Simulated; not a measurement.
# r2SCAN/STO-3G run of SF2 (SMILES FSF)

What is the energy change on altering one bond length of SF2 at r2SCAN/STO-3G? 

The results are computed with an electronic-structure code.

33 further runs of the same task are left out: 8 that didn't finish, 25 set aside as unsound or not needed.

**What is known from experiment.**

Sulfur difluoride (SF$_2$), free molecule

Sulfur difluoride is a bent triatomic molecule with a singlet ground state, $\tilde{X}\,^1A_1$ [5]. The data below refer to the gas, except for one set of vibrational frequencies measured in a matrix.

Microwave spectroscopy gives an S–F bond length of $1.5921$ Å and an F–S–F angle of $98.20^\circ$, as compiled in a reference work [2]. A second compilation lists $158.8$ pm and $98^\circ$ [1]. The two lengths differ by about $0.4$ pm, while the angles agree to the nearest degree.

The electric dipole moment is tabulated as $3.50 \times 10^{-30}$ C m [3] and as $1.05$ D [4], which are the same value to the precision quoted.

For the vibrational fundamentals of the ground state, a compilation of gas-phase spectroscopy gives $840$ cm$^{-1}$ for the symmetric stretch $\nu_1$, $357$ cm$^{-1}$ for the bend $\nu_2$ and $809$ cm$^{-1}$ for the antisymmetric stretch $\nu_3$ [7]. Later high-resolution work on the gas places $\nu_3$ a few wavenumbers higher. Compiled values for the matrix-isolated molecule are $825.4$, $357.5$ and $799.2$ cm$^{-1}$ in the same order [6]. The matrix values of the two stretches are thus lower by about $15$ and $10$ cm$^{-1}$, whereas the bend is almost unchanged. Anharmonicity puts the observed stretching fundamentals below the corresponding harmonic frequencies, by roughly $10$ cm$^{-1}$.

Three $5p$ Rydberg states have been observed by mass-selective (3+1) resonance-enhanced multiphoton ionization of $^{32}$SF$_2$, made by a pulsed discharge through SF$_6$ and argon in a molecular beam [5]. Their 0–0 band origins, given as three-photon energies above the vibrationless level of the ground state, are $71837$ cm$^{-1}$ for $\tilde{K}(5p_1)$, $72134$ cm$^{-1}$ for $\tilde{L}(5p_2)$ and $72336$ cm$^{-1}$ for $\tilde{M}(5p_3)$ [5]. These are energies between vibrational levels, and neither vertical excitation energies nor maxima of one-photon absorption. The symmetric S–F stretch, read from the band intervals of each progression, is $915$ cm$^{-1}$ in $\tilde{K}$, $912$ cm$^{-1}$ in $\tilde{L}$ and $926$ cm$^{-1}$ in $\tilde{M}$ [5]. These three frequencies describe the excited states and are to be compared with calculations on those states, not on the ground state.

Sources

[1] a printed reference work, on bonding and geometry of period 3 fluorides
[2] a printed reference work, on gas-phase molecular structures of inorganic molecules
[3] a printed reference work, on dipole and quadrupole moments of gas molecules
[4] a printed reference work, on electric dipole moments of small molecules
[5] "Observation of the 5p Rydberg states of sulfur difluoride radical by resonance-enhanced multiphoton ionization spectroscopy" (2008, arXiv:0808.1200)
[6] a printed reference work, on vibrational frequencies of triatomic metal halide molecules
[7] a printed reference work, on vibrational frequencies of triatomic metal halides

The runs below aren't set against these values.

## (1) The system as given

SF2: 3 atoms, total charge 0, spin state singlet. As SMILES, `FSF`. The coordinates come from a GFN2-xTB relaxation.

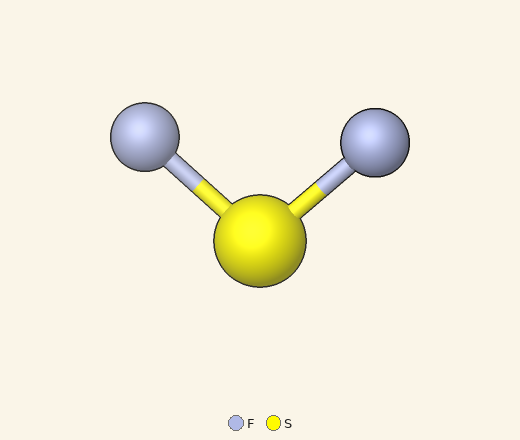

The structure, seen from a chosen angle (fluorine light blue, sulfur yellow).

## (2) The energy at r2SCAN/STO-3G

File job.yaml:

```yaml
crystal:
  periodic: [false, false, false]
  atoms:
    - {symbol: F, position_ang: [0.454740, 1.131520, 0.375070]}
    - {symbol: S, position_ang: [-0.626960, 0.131720, -0.328340]}
    - {symbol: F, position_ang: [0.172220, -1.263230, -0.046730]}
basis:
  gaussian: {orbitals: STO-3G}
hamiltonian: {xc: r2scan}
accuracy: high
```

Command:

```
$ dft run job.yaml --threads 1 --pin off --max-ram 2610MiB --events-out events.jsonl --progress --plain --runs-dir runs
```

The log of the run:

```text
Warning: RAYON_NUM_THREADS=1 ignored (pool sized by the plan → 1); use --threads N
Functional definition: r2SCAN
  name "r2SCAN"
  parameter k0 = 0.174
  parameter k1 = 0.065
  parameter a1 = 4.9479
  exchange = r2scan_x(k0 = k0, k1 = k1, a1 = a1)
  correlation = r2scan_c
334 factors; integrals over basis functions are off by at most 3.5e-8 eV
mean field evaluation 1: about -16065.4244 eV, gradient 1.4e1 eV
mean field evaluation 2: about -16064.7487 eV, gradient 2.0e1 eV
mean field evaluation 4: about -16066.1882 eV, gradient 3.8e-2 eV
mean field evaluation 8: about -16066.1397 eV, gradient 9.5e-5 eV
mean field evaluation 16: about -16066.1397 eV, gradient 6.1e-9 eV
mean field -16066.13970662 eV, -590.4197441977 hartree, gradient 6.1e-9 eV, S^2 0.000000; 0 other end points of the search recorded, 0 dependent functions left out
reference -16066.13970676 eV, -590.4197442030 hartree; 17, 17 occupied and 2, 2 virtual orbitals, 334 factors
Total energy: -16066.13970676 eV, -590.4197442030 hartree
```

Wall time 2.1 s (1 thread of Arm Neoverse V1, shared host); peak memory 0.12 GiB.

## (3) The distorted shape

File job.yaml:

```yaml
basis:
  gaussian:
    orbitals: STO-3G
crystal:
  periodic: [false, false, false]
  atoms:
    - {symbol: F, position_ang: [0.254932, 1.480280, 0.304663]}
    - {symbol: S, position_ang: [-0.826768, 0.480480, -0.398747]}
    - {symbol: F, position_ang: [0.172220, -1.263230, -0.046730]}
total_charge: 0
hamiltonian:
  xc: r2scan
accuracy: high
```

Command:

```
$ dft run job.yaml --threads 1 --pin off --max-ram 2610MiB --events-out events.jsonl --progress --plain --runs-dir runs
```

The log of the run, shortened:

```text
Warning: RAYON_NUM_THREADS=1 ignored (pool sized by the plan → 1); use --threads N
[... 7 set-up lines as earlier in the session ...]
324 factors; integrals over basis functions are off by at most 4.0e-8 eV
mean field evaluation 1: about -16063.1830 eV, gradient 2.0e1 eV
mean field evaluation 2: about -15974.1251 eV, gradient 1.3e2 eV
mean field evaluation 4: about -16064.8310 eV, gradient 9.1e0 eV
mean field evaluation 8: about -16065.1475 eV, gradient 1.3e-1 eV
mean field evaluation 16: about -16065.1475 eV, gradient 1.9e-7 eV
mean field -16065.14754307 eV, -590.3832828598 hartree, gradient 7.2e-9 eV, S^2 0.000000; 0 other end points of the search recorded, 0 dependent functions left out
reference -16065.14754322 eV, -590.3832828652 hartree; 17, 17 occupied and 2, 2 virtual orbitals, 324 factors
Total energy: -16065.14754322 eV, -590.3832828652 hartree
```

Run time: 2.2 s. Hardware: 1 thread of Arm Neoverse V1, shared host; peak memory 0.12 GiB.

## (4) Outcome

At r2SCAN/STO-3G:

```
                                                         quantity          value
                                        first shape: total energy  -590.41974 Eh
                                    distorted shape: total energy  -590.38328 Eh
energy change with the S2–F3 bond stretched from 1.632 to 2.040 Å       0.992 eV
```

In words: With the S2–F3 bond stretched from 1.632 to 2.040 Å the energy rises by 0.99 eV (95.7 kJ/mol). The first shape isn't relaxed at this level, so the change isn't measured from a minimum. The minimal basis adds a large error of its own.
